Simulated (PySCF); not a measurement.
# GeH3Cl (chlorogermane): M06-2X/def2-TZVP

Aim: the energy change on altering one bond length of GeH3Cl (chlorogermane) at M06-2X/def2-TZVP, from 2 runs. Input form: a Python script.

The results are computed with PySCF 2.14.0.

2 further runs of the same task are left out: 2 set aside as unsound or not needed.

**What is known from experiment.**

The values here refer to the free GeH₃Cl molecule, a symmetric top of C₃ᵥ symmetry, and all are compiled values from reference works. The Ge–Cl bond length is 2.150 Å, from infrared and microwave spectroscopy of the gas [3]. The total electric dipole moment in the gas phase is 2.13 ± 0.02 D [2].

Vibrational spectroscopy of the gas gives all six fundamentals, three of species a₁ and three doubly degenerate ones of species e. The Ge–H stretches lie at 2121 cm⁻¹ (ν₁, a₁) and 2129.1 cm⁻¹ (ν₄, e) [1]. The GeH₃ deformations follow at 848 cm⁻¹ (ν₂, a₁) and 874.7 cm⁻¹ (ν₅, e), and the GeH₃ rock at 603.9 cm⁻¹ (ν₆, e) [1]. The lowest fundamental, mainly the Ge–Cl stretch, is at 423 cm⁻¹ (ν₃, a₁) [1]. The two Ge–H stretches are thus only about 8 cm⁻¹ apart, with the degenerate one higher, while the two deformations differ by about 27 cm⁻¹ in the same order.

These are observed fundamentals, and anharmonicity places the two Ge–H stretches some tens of cm⁻¹ below the corresponding harmonic frequencies, with much smaller effects expected for the Ge–Cl stretch. The compiled values suit a general check of a calculation better than a fine test.

Sources

[1] a printed reference work, on vibrational frequencies of small polyatomic molecules
[2] a printed reference work, on gas-phase electric dipole moments of inorganic molecules
[3] a printed reference work, on gas-phase molecular structures, bond lengths and angles

The runs below aren't set against these values.

## 1. The molecule

GeH3Cl has 5 atoms, charge 0, and is taken as a singlet. As SMILES, `[Cl][GeH3]`. The shape is that of a PBE0-D4/def2-TZVP optimisation.

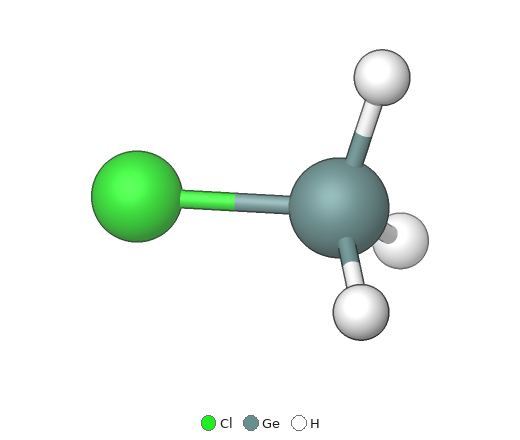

Viewed from a chosen angle; chlorine green, germanium teal, hydrogen white.

## 2. A single-point energy at M06-2X/def2-TZVP

Input file job.py:

```python
from pyscf import gto, dft

molecule = gto.M(
    atom='''
Cl    -1.875800    -0.025100     0.641300
Ge     0.161800    -0.013900    -0.060600
H      0.160400     0.656200    -1.438100
H      0.619000    -1.473700    -0.140600
H      0.984500     0.782900     0.956700
''',
    spin=0,
    verbose=4,
    charge=0,
    max_memory=1860,
    basis='def2-tzvp',
)

mf = dft.RKS(molecule)
mf.xc = 'm06-2x'
mf.conv_tol = 1e-10
mf.grids.level = 5
mf.kernel()
if not mf.converged:
    mf = mf.newton().run(mf.mo_coeff, mf.mo_occ)

e_final = mf.e_tot
print('Final energy', e_final)
```

The run is started by

```
$ OMP_NUM_THREADS=1 python job.py
```

The log of the run:

```text
PySCF version 2.14.0

[INPUT] num. atoms = 5
[INPUT] num. electrons = 52
[INPUT] charge = 0
[INPUT] spin (= nelec alpha-beta = 2S) = 0
[INPUT] symmetry False subgroup None
[INPUT] Mole.unit = angstrom
[INPUT] Symbol           X                Y                Z      unit          X                Y                Z       unit  Magmom
[INPUT]  1 Cl    -1.875800000000  -0.025100000000   0.641300000000 AA   -3.544748264459  -0.047432125727   1.211881363684 Bohr   0.0
[INPUT]  2 Ge     0.161800000000  -0.013900000000  -0.060600000000 AA    0.305757686955  -0.026267193131  -0.114517403149 Bohr   0.0
[INPUT]  3 H      0.160400000000   0.656200000000  -1.438100000000 AA    0.303112070380   1.240038282940  -2.717615139737 Bohr   0.0
[INPUT]  4 H      0.619000000000  -1.473700000000  -0.140600000000 AA    1.169740471106  -2.784889389772  -0.265695493114 Bohr   0.0
[INPUT]  5 H      0.984500000000   0.782900000000   0.956700000000 AA    1.860435369634   1.479466582922   1.807900983371 Bohr   0.0

nuclear repulsion = 176.393822004282
number of shells = 41
number of NR pGTOs = 187
number of NR cGTOs = 103
basis = def2-tzvp
ecp = {}

******** <class 'pyscf.dft.rks.RKS'> ********
method = RKS
initial guess = minao
damping factor = 0
level_shift factor = 0
DIIS = <class 'pyscf.scf.diis.CDIIS'>
diis_start_cycle = 1
diis_space = 8
diis_damp = 0
SCF conv_tol = 1e-10
SCF conv_tol_grad = None
SCF max_cycles = 50
direct_scf = True
direct_scf_tol = 1e-13
XC library pyscf.dft.libxc version 7.0.0
    S. Lehtola, C. Steigemann, M. J.T. Oliveira, and M. A.L. Marques.,  SoftwareX 7, 1–5 (2018)
XC functionals = m06-2x
    Y. Zhao and D. G. Truhlar.,  Theor. Chem. Acc. 120, 215 (2008)
    Y. Zhao and D. G. Truhlar.,  Theor. Chem. Acc. 120, 215 (2008)
radial grids:
    Treutler-Ahlrichs [JCP 102, 346 (1995); DOI:10.1063/1.469408] (M4) radial grids

becke partition: Becke, JCP 88, 2547 (1988); DOI:10.1063/1.454033
pruning grids: <function nwchem_prune>
grids dens level: 5
symmetrized grids: False
atomic radii adjust function: <function treutler_atomic_radii_adjust>
small_rho_cutoff = 0
Set gradient conv threshold to 1e-05
Initial guess from minao.
tot grids = 158408
init E= -2538.33373680168
  HOMO = -0.350535676066166  LUMO = -0.0163627890392348  gap/eV = 9.09331
cycle= 1 E= -2538.99544540419  delta_E= -0.662  |g|= 0.48  |ddm|=  1.6
  HOMO = -0.337601153835497  LUMO = 0.00569550770057958  gap/eV = 9.34158
cycle= 2 E= -2539.00188093292  delta_E= -0.00644  |g|= 0.501  |ddm|= 0.546
  HOMO = -0.369032337230709  LUMO = 0.0217881237026845  gap/eV = 10.63477
cycle= 3 E= -2539.03120860382  delta_E= -0.0293  |g|= 0.0162  |ddm|= 0.259
  HOMO = -0.37154926969444  LUMO = 0.0253135562992561  gap/eV = 10.79919
cycle= 4 E= -2539.03129708649  delta_E= -8.85e-05  |g|= 0.00655  |ddm|= 0.0246
  HOMO = -0.37038589176562  LUMO = 0.0251537848660384  gap/eV = 10.76318
cycle= 5 E= -2539.0313091646  delta_E= -1.21e-05  |g|= 0.00292  |ddm|= 0.00895
  HOMO = -0.370795954745363  LUMO = 0.0250899346482178  gap/eV = 10.77260
cycle= 6 E= -2539.03131060335  delta_E= -1.44e-06  |g|= 0.000257  |ddm|= 0.00233
  HOMO = -0.3707676927601  LUMO = 0.0250955095819201  gap/eV = 10.77199
cycle= 7 E= -2539.03131061996  delta_E= -1.66e-08  |g|= 5.47e-05  |ddm|= 0.000293
  HOMO = -0.370765506513227  LUMO = 0.0250984045089595  gap/eV = 10.77201
cycle= 8 E= -2539.03131062066  delta_E= -6.99e-10  |g|= 1.82e-05  |ddm|= 4.79e-05
  HOMO = -0.370767894344797  LUMO = 0.0250965460928789  gap/eV = 10.77202
cycle= 9 E= -2539.03131062076  delta_E= -1.02e-10  |g|= 2.91e-06  |ddm|= 1.87e-05
  HOMO = -0.370767476579931  LUMO = 0.0250969786572561  gap/eV = 10.77202
cycle= 10 E= -2539.03131062076  delta_E= 3.64e-12  |g|= 3.83e-07  |ddm|= 3.51e-06
  HOMO = -0.370767588453915  LUMO = 0.0250968592852061  gap/eV = 10.77202
Extra cycle  E= -2539.03131062076  delta_E= 5.46e-12  |g|= 1.8e-07  |ddm|= 6.68e-07
converged SCF energy = -2539.03131062076
Final energy -2539.031310620756
```

Wall time 33 s (1 thread of Intel Xeon at 2.70GHz, shared host); peak memory 0.55 GiB.

## 3. The distorted shape at the same level

Input file run.py:

```python
from pyscf import gto, dft

mol = gto.Mole()
mol.atom = [
    ('Cl', (-2.863033, -0.981253, -0.579451)),
    ('Ge', (-0.825433, -0.970053, -1.281351)),
    ('H', (-0.826833, -0.299953, -2.658851)),
    ('H', (-0.368233, -2.429853, -1.361351)),
    ('H', (0.984500, 0.782900, 0.956700)),
]
mol.basis = 'def2-tzvp'
mol.max_memory = 1860
mol.verbose = 4
mol.build()

myscf = dft.RKS(mol)
myscf.xc = 'm06-2x'
myscf.conv_tol = 1e-10
myscf.grids.level = 5
myscf.kernel()
if not myscf.converged:
    myscf = myscf.newton().run(myscf.mo_coeff, myscf.mo_occ)

etot = myscf.e_tot
print('E(%s) = %.9f' % ('M06-2X', etot))
```

The run is started by

```
$ OMP_NUM_THREADS=1 python run.py
```

The log of the run:

```text
PySCF version 2.14.0

[INPUT] num. atoms = 5
[INPUT] num. electrons = 52
[INPUT] charge = 0
[INPUT] spin (= nelec alpha-beta = 2S) = 0
[INPUT] symmetry False subgroup None
[INPUT] Mole.unit = angstrom
[INPUT] Symbol           X                Y                Z      unit          X                Y                Z       unit  Magmom
[INPUT]  1 Cl    -2.863033000000  -0.981253000000  -0.579451000000 AA   -5.410348255592  -1.854299428908  -1.095003692605 Bohr   0.0
[INPUT]  2 Ge    -0.825433000000  -0.970053000000  -1.281351000000 AA   -1.559842304178  -1.833134496313  -2.421402459438 Bohr   0.0
[INPUT]  3 H     -0.826833000000  -0.299953000000  -2.658851000000 AA   -1.562487920753  -0.566829020242  -5.024500196026 Bohr   0.0
[INPUT]  4 H     -0.368233000000  -2.429853000000  -1.361351000000 AA   -0.695859520027  -4.591756692953  -2.572580549403 Bohr   0.0
[INPUT]  5 H      0.984500000000   0.782900000000   0.956700000000 AA    1.860435369634   1.479466582922   1.807900983371 Bohr   0.0

nuclear repulsion = 169.187762898667
number of shells = 41
number of NR pGTOs = 187
number of NR cGTOs = 103
basis = def2-tzvp
ecp = {}

******** <class 'pyscf.dft.rks.RKS'> ********
method = RKS
initial guess = minao
damping factor = 0
level_shift factor = 0
DIIS = <class 'pyscf.scf.diis.CDIIS'>
diis_start_cycle = 1
diis_space = 8
diis_damp = 0
SCF conv_tol = 1e-10
SCF conv_tol_grad = None
SCF max_cycles = 50
direct_scf = True
direct_scf_tol = 1e-13
XC library pyscf.dft.libxc version 7.0.0
    S. Lehtola, C. Steigemann, M. J.T. Oliveira, and M. A.L. Marques.,  SoftwareX 7, 1–5 (2018)
XC functionals = m06-2x
    Y. Zhao and D. G. Truhlar.,  Theor. Chem. Acc. 120, 215 (2008)
    Y. Zhao and D. G. Truhlar.,  Theor. Chem. Acc. 120, 215 (2008)
radial grids:
    Treutler-Ahlrichs [JCP 102, 346 (1995); DOI:10.1063/1.469408] (M4) radial grids

becke partition: Becke, JCP 88, 2547 (1988); DOI:10.1063/1.454033
pruning grids: <function nwchem_prune>
grids dens level: 5
symmetrized grids: False
atomic radii adjust function: <function treutler_atomic_radii_adjust>
small_rho_cutoff = 0
Set gradient conv threshold to 1e-05
[... 1 set-up line as earlier in the session ...]
tot grids = 158408
init E= -2538.1362281223
  HOMO = -0.213206050383416  LUMO = -0.14461002305983  gap/eV = 1.86659
cycle= 1 E= -2538.77995902542  delta_E= -0.644  |g|= 0.555  |ddm|= 1.65
  HOMO = -0.276819135192671  LUMO = -0.127608591276108  gap/eV = 4.06023
cycle= 2 E= -2538.63100580683  delta_E= 0.149  |g|= 0.801  |ddm|= 1.35
  HOMO = -0.271838977828114  LUMO = -0.139867715910718  gap/eV = 3.59112
cycle= 3 E= -2538.85051411713  delta_E= -0.22  |g|= 0.119  |ddm|=  1.1
  HOMO = -0.261573684965178  LUMO = -0.132008756737772  gap/eV = 3.52564
cycle= 4 E= -2538.85885191347  delta_E= -0.00834  |g|= 0.0489  |ddm|= 0.269
  HOMO = -0.27157223352566  LUMO = -0.129957218095402  gap/eV = 3.85354
cycle= 5 E= -2538.86038017515  delta_E= -0.00153  |g|= 0.00555  |ddm|= 0.0879
  HOMO = -0.271465171614167  LUMO = -0.129115647659933  gap/eV = 3.87353
cycle= 6 E= -2538.86038415824  delta_E= -3.98e-06  |g|= 0.00437  |ddm|= 0.0121
  HOMO = -0.271544030819758  LUMO = -0.129061193674058  gap/eV = 3.87716
cycle= 7 E= -2538.86039300796  delta_E= -8.85e-06  |g|= 0.000566  |ddm|= 0.00562
  HOMO = -0.271513129007182  LUMO = -0.129084710647057  gap/eV = 3.87567
cycle= 8 E= -2538.86039313103  delta_E= -1.23e-07  |g|= 0.000171  |ddm|= 0.00116
  HOMO = -0.271505446437089  LUMO = -0.129070388155952  gap/eV = 3.87586
cycle= 9 E= -2538.86039314425  delta_E= -1.32e-08  |g|= 5.38e-05  |ddm|= 0.000252
  HOMO = -0.271510572230763  LUMO = -0.129074933540043  gap/eV = 3.87587
cycle= 10 E= -2538.86039314509  delta_E= -8.35e-10  |g|= 1.86e-05  |ddm|= 8.06e-05
  HOMO = -0.271509753384326  LUMO = -0.129073301609782  gap/eV = 3.87589
cycle= 11 E= -2538.86039314534  delta_E= -2.57e-10  |g|= 2.59e-06  |ddm|= 2.97e-05
  HOMO = -0.271509518785578  LUMO = -0.129073240623192  gap/eV = 3.87589
cycle= 12 E= -2538.86039314536  delta_E= -1.59e-11  |g|= 4.83e-07  |ddm|= 5.61e-06
  HOMO = -0.271509524565229  LUMO = -0.129073278429271  gap/eV = 3.87589
Extra cycle  E= -2538.86039314535  delta_E= 6.37e-12  |g|= 3.68e-07  |ddm|= 8.81e-07
converged SCF energy = -2538.86039314535
E(M06-2X) = -2538.860393145
```

It took 30 s on 1 thread of Intel Xeon at 2.70GHz, shared host; peak memory 0.55 GiB.

## 4. Results

Level: M06-2X/def2-TZVP.

```
                                                          quantity           value
                                         first shape: total energy  -2539.03131 Eh
                                        first shape: dipole moment          2.06 D
                                          first shape: HOMO energy       -10.09 eV
                                          first shape: LUMO energy         0.68 eV
                                        first shape: HOMO–LUMO gap        10.77 eV
                                     distorted shape: total energy  -2538.86039 Eh
                                    distorted shape: dipole moment          2.67 D
                                      distorted shape: HOMO energy        -7.39 eV
                                      distorted shape: LUMO energy        -3.51 eV
                                    distorted shape: HOMO–LUMO gap         3.88 eV
energy change with the Ge2–H5 bond stretched from 1.532 to 3.370 Å        4.651 eV
```

What this shows: One bond (distorted shape) is far stretched, which a spin-restricted single reference describes badly; a broken-symmetry solution may lie lower. With the Ge2–H5 bond stretched from 1.532 to 3.370 Å the energy rises by 4.65 eV (449 kJ/mol). The first shape isn't relaxed at this level, so the change isn't measured from a minimum. A restricted reference can't describe the breaking bond well at this length. Mulliken charges (first shape) run from -0.33 on Cl1 to +0.25 on Ge2; they depend strongly on the basis.
